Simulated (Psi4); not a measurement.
**SF2 (sulfur difluoride): r2SCAN/cc-pVTZ (sweep point 8)**

What is the vertical electron affinity of SF2 (sulfur difluoride) at r2SCAN/cc-pVTZ (sweep point 8)? 

The calculation is run with Psi4 1.11.

4 further runs of the same task are left out: 4 set aside as unsound or not needed.

**Experimental background.**

Sulfur difluoride (SF$_2$), free molecule

Sulfur difluoride is a bent triatomic molecule with a singlet ground state, $\tilde{X}\,^1A_1$ [5]. The data below refer to the gas, except for one set of vibrational frequencies measured in a matrix.

Microwave spectroscopy gives an S–F bond length of $1.5921$ Å and an F–S–F angle of $98.20^\circ$, as compiled in a reference work [2]. A second compilation lists $158.8$ pm and $98^\circ$ [1]. The two lengths differ by about $0.4$ pm, while the angles agree to the nearest degree.

The electric dipole moment is tabulated as $3.50 \times 10^{-30}$ C m [3] and as $1.05$ D [4], which are the same value to the precision quoted.

For the vibrational fundamentals of the ground state, a compilation of gas-phase spectroscopy gives $840$ cm$^{-1}$ for the symmetric stretch $\nu_1$, $357$ cm$^{-1}$ for the bend $\nu_2$ and $809$ cm$^{-1}$ for the antisymmetric stretch $\nu_3$ [7]. Later high-resolution work on the gas places $\nu_3$ a few wavenumbers higher. Compiled values for the matrix-isolated molecule are $825.4$, $357.5$ and $799.2$ cm$^{-1}$ in the same order [6]. The matrix values of the two stretches are thus lower by about $15$ and $10$ cm$^{-1}$, whereas the bend is almost unchanged. Anharmonicity puts the observed stretching fundamentals below the corresponding harmonic frequencies, by roughly $10$ cm$^{-1}$.

Three $5p$ Rydberg states have been observed by mass-selective (3+1) resonance-enhanced multiphoton ionization of $^{32}$SF$_2$, made by a pulsed discharge through SF$_6$ and argon in a molecular beam [5]. Their 0–0 band origins, given as three-photon energies above the vibrationless level of the ground state, are $71837$ cm$^{-1}$ for $\tilde{K}(5p_1)$, $72134$ cm$^{-1}$ for $\tilde{L}(5p_2)$ and $72336$ cm$^{-1}$ for $\tilde{M}(5p_3)$ [5]. These are energies between vibrational levels, and neither vertical excitation energies nor maxima of one-photon absorption. The symmetric S–F stretch, read from the band intervals of each progression, is $915$ cm$^{-1}$ in $\tilde{K}$, $912$ cm$^{-1}$ in $\tilde{L}$ and $926$ cm$^{-1}$ in $\tilde{M}$ [5]. These three frequencies describe the excited states and are to be compared with calculations on those states, not on the ground state.

Sources

[1] a printed reference work, on bonding and geometry of period 3 fluorides
[2] a printed reference work, on gas-phase molecular structures of inorganic molecules
[3] a printed reference work, on dipole and quadrupole moments of gas molecules
[4] a printed reference work, on electric dipole moments of small molecules
[5] "Observation of the 5p Rydberg states of sulfur difluoride radical by resonance-enhanced multiphoton ionization spectroscopy" (2008, arXiv:0808.1200)
[6] a printed reference work, on vibrational frequencies of triatomic metal halide molecules
[7] a printed reference work, on vibrational frequencies of triatomic metal halides

The runs below aren't set against these values.

### 1 The system as given

The species is SF2 (3 atoms), meant as a singlet with charge 0. As SMILES, `FSF`. The shape is that of a GFN2-xTB optimisation.

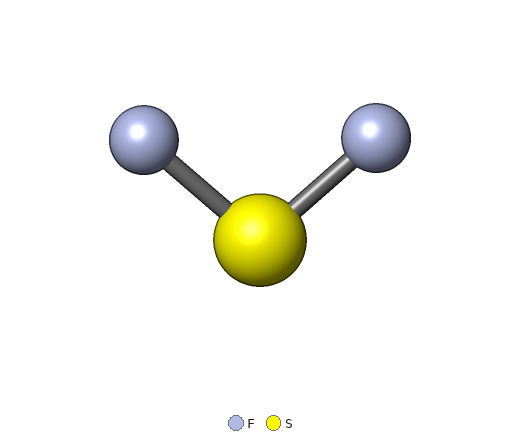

The structure, seen from a chosen angle (fluorine light blue, sulfur yellow).

### 2 The energy at r2SCAN/cc-pVTZ (sweep point 8)

The input, f2s.dat:

```
memory 1600 mb

molecule {
  F      0.454740     1.131520     0.375070
  S     -0.626960     0.131720    -0.328340
  F      0.172220    -1.263230    -0.046730
  units angstrom
  symmetry c1
}

set basis cc-pVTZ
set puream true
set scf_type pk
set dft_radial_points 250
set dft_spherical_points 1202

result = energy("r2scan")
```

On the command line:

```
psi4 f2s.dat f2s.out -n 1
```

f2s.out:

```text
[...]
  Running in c1 symmetry.
[...]
  Nuclear repulsion =  110.880898127985276
[...]
  Multiplicity = 1
[...]
  Nalpha       = 17
  Nbeta        = 17
[...]
    Number of basis functions: 94
[...]
   @RKS iter   1:  -597.75886342652836   -1.89063e-01   4.56573e-03 DIIS/ADIIS
[...]
   @RKS iter   8:  -597.80722637293525   -4.49547e-08   8.12075e-07 DIIS
[...]
    Orbital Energies [Eh]
    ---------------------
    Doubly Occupied:
       1A    -88.703689     2A    -24.533581     3A    -24.533536
       4A     -7.982335     5A     -5.933673     6A     -5.929316
       7A     -5.913217     8A     -1.213587     9A     -1.177945
      10A     -0.701614    11A     -0.526098    12A     -0.479482
      13A     -0.456679    14A     -0.410473    15A     -0.401125
      16A     -0.399970    17A     -0.226476
[...]
  @RKS Final Energy:  -597.80722637293525
   => Energetics <=
    Nuclear Repulsion Energy =            110.8808981279852759
    One-Electron Energy =               -1048.6577929932493589
    Two-Electron Energy =                 386.4299016923254726
    DFT Exchange-Correlation Energy =     -46.4602331999965585
    Empirical Dispersion Energy =           0.0000000000000000
    VV10 Nonlocal Energy =                  0.0000000000000000
    Total Energy =                       -597.8072263729352471
[...]
 Multipole Moments:
 ------------------------------------------------------------------------------------
     Multipole            Electronic (a.u.)      Nuclear  (a.u.)        Total (a.u.)
 ------------------------------------------------------------------------------------
 L = 1.  Multiply by 2.5417464519 to convert [e a0] to [Debye]
 Dipole X            :          0.4670806           -0.9302913           -0.4632107
 Dipole Y            :         -0.0876163            0.1739936            0.0863773
 Dipole Z            :         -0.0000000           -0.0000000           -0.0000000
 Magnitude           :                                                    0.4711955
[...]
```

Wall time 40 s (1 thread of AMD EPYC 9R45 (Zen 5), shared host); peak memory 1.2 GiB.

### 3 The doublet anion at the same level

The input, job.dat:

```
memory 1600 mb

molecule geom {
  -1 2
  F      0.454740     1.131520     0.375070
  S     -0.626960     0.131720    -0.328340
  F      0.172220    -1.263230    -0.046730
  symmetry c1
}

set reference uks
set puream true
set scf_type pk
set dft_radial_points 250
set dft_spherical_points 1202
set maxiter 150

energy_value, wavefunction = energy("r2scan/cc-pVTZ", return_wfn=True)
```

On the command line:

```
psi4 job.dat job.out -n 1
```

job.out:

```text
[...]
  Running in c1 symmetry.
[...]
  Nuclear repulsion =  110.880898127985276
[...]
  Multiplicity = 2
[...]
  Nalpha       = 18
  Nbeta        = 17
[...]
    Number of basis functions: 94
[...]
   @UKS iter   1:  -597.67078527564593   -1.00984e-01   6.11515e-03 DIIS/ADIIS
[...]
   @UKS iter   9:  -597.78561063570055   -7.49275e-08   7.89500e-07 DIIS
[...]
   @S^2 Observed:                7.545831088E-01
[...]
    Orbital Energies [Eh]
    ---------------------
    Alpha Occupied:
       1A    -88.359777     2A    -24.228504     3A    -24.228421
       4A     -7.640843     5A     -5.589333     6A     -5.589241
       7A     -5.574821     8A     -0.923988     9A     -0.890266
      10A     -0.408367    11A     -0.243395    12A     -0.194311
      13A     -0.174885    14A     -0.130542    15A     -0.120558
      16A     -0.111762    17A      0.063215    18A      0.154184
    Alpha Virtual:
      19A      0.214747    20A      0.505259    21A      0.508167
      22A      0.514080    23A      0.535800    24A      0.618972
      25A      0.632569    26A      0.663189    27A      0.680790
[...]
  @UKS Final Energy:  -597.78561063570055
   => Energetics <=
    Nuclear Repulsion Energy =            110.8808981279852759
    One-Electron Energy =               -1059.0371847176802476
    Two-Electron Energy =                 397.1969561461623925
    DFT Exchange-Correlation Energy =     -46.8262801921679213
    Empirical Dispersion Energy =           0.0000000000000000
    VV10 Nonlocal Energy =                  0.0000000000000000
    Total Energy =                       -597.7856106357005501
[...]
 Multipole Moments:
 ------------------------------------------------------------------------------------
     Multipole            Electronic (a.u.)      Nuclear  (a.u.)        Total (a.u.)
 ------------------------------------------------------------------------------------
 L = 1.  Multiply by 2.5417464519 to convert [e a0] to [Debye]
 Dipole X            :          1.3548365           -0.9302913            0.4245452
 Dipole Y            :         -0.2537566            0.1739936           -0.0797630
 Dipole Z            :          0.0000000           -0.0000000            0.0000000
 Magnitude           :                                                    0.4319731
[...]
```

It took 72 s on 1 thread of AMD EPYC 9R45 (Zen 5), shared host; peak memory 1.2 GiB.

### 4 Results

At r2SCAN/cc-pVTZ (sweep point 8):

| quantity | value |
| --- | --- |
| singlet SF2: total energy | -597.80723 Eh |
| singlet SF2: dipole moment | 1.20 D |
| singlet SF2: HOMO energy | -6.16 eV |
| singlet SF2: LUMO energy | -2.92 eV |
| singlet SF2: HOMO–LUMO gap | 3.24 eV |
| doublet anion: total energy | -597.78561 Eh |
| doublet anion: HOMO energy (highest over α and β) | 4.20 eV |
| doublet anion: LUMO energy (lowest over α and β) | 5.84 eV |
| doublet anion: ⟨S²⟩ | 0.755 |
| vertical electron affinity (to the doublet anion) | -0.588 eV |

In words: The anion lies 0.59 eV (13.6 kcal/mol) above the neutral: the electron isn't bound at this level, and such a value depends on the basis. Without diffuse functions anions come out too high. The HOMO (doublet anion) lies at positive energy, 4.20 eV, as semi-local functionals often give for anions; only total energies tell whether the electron is bound.
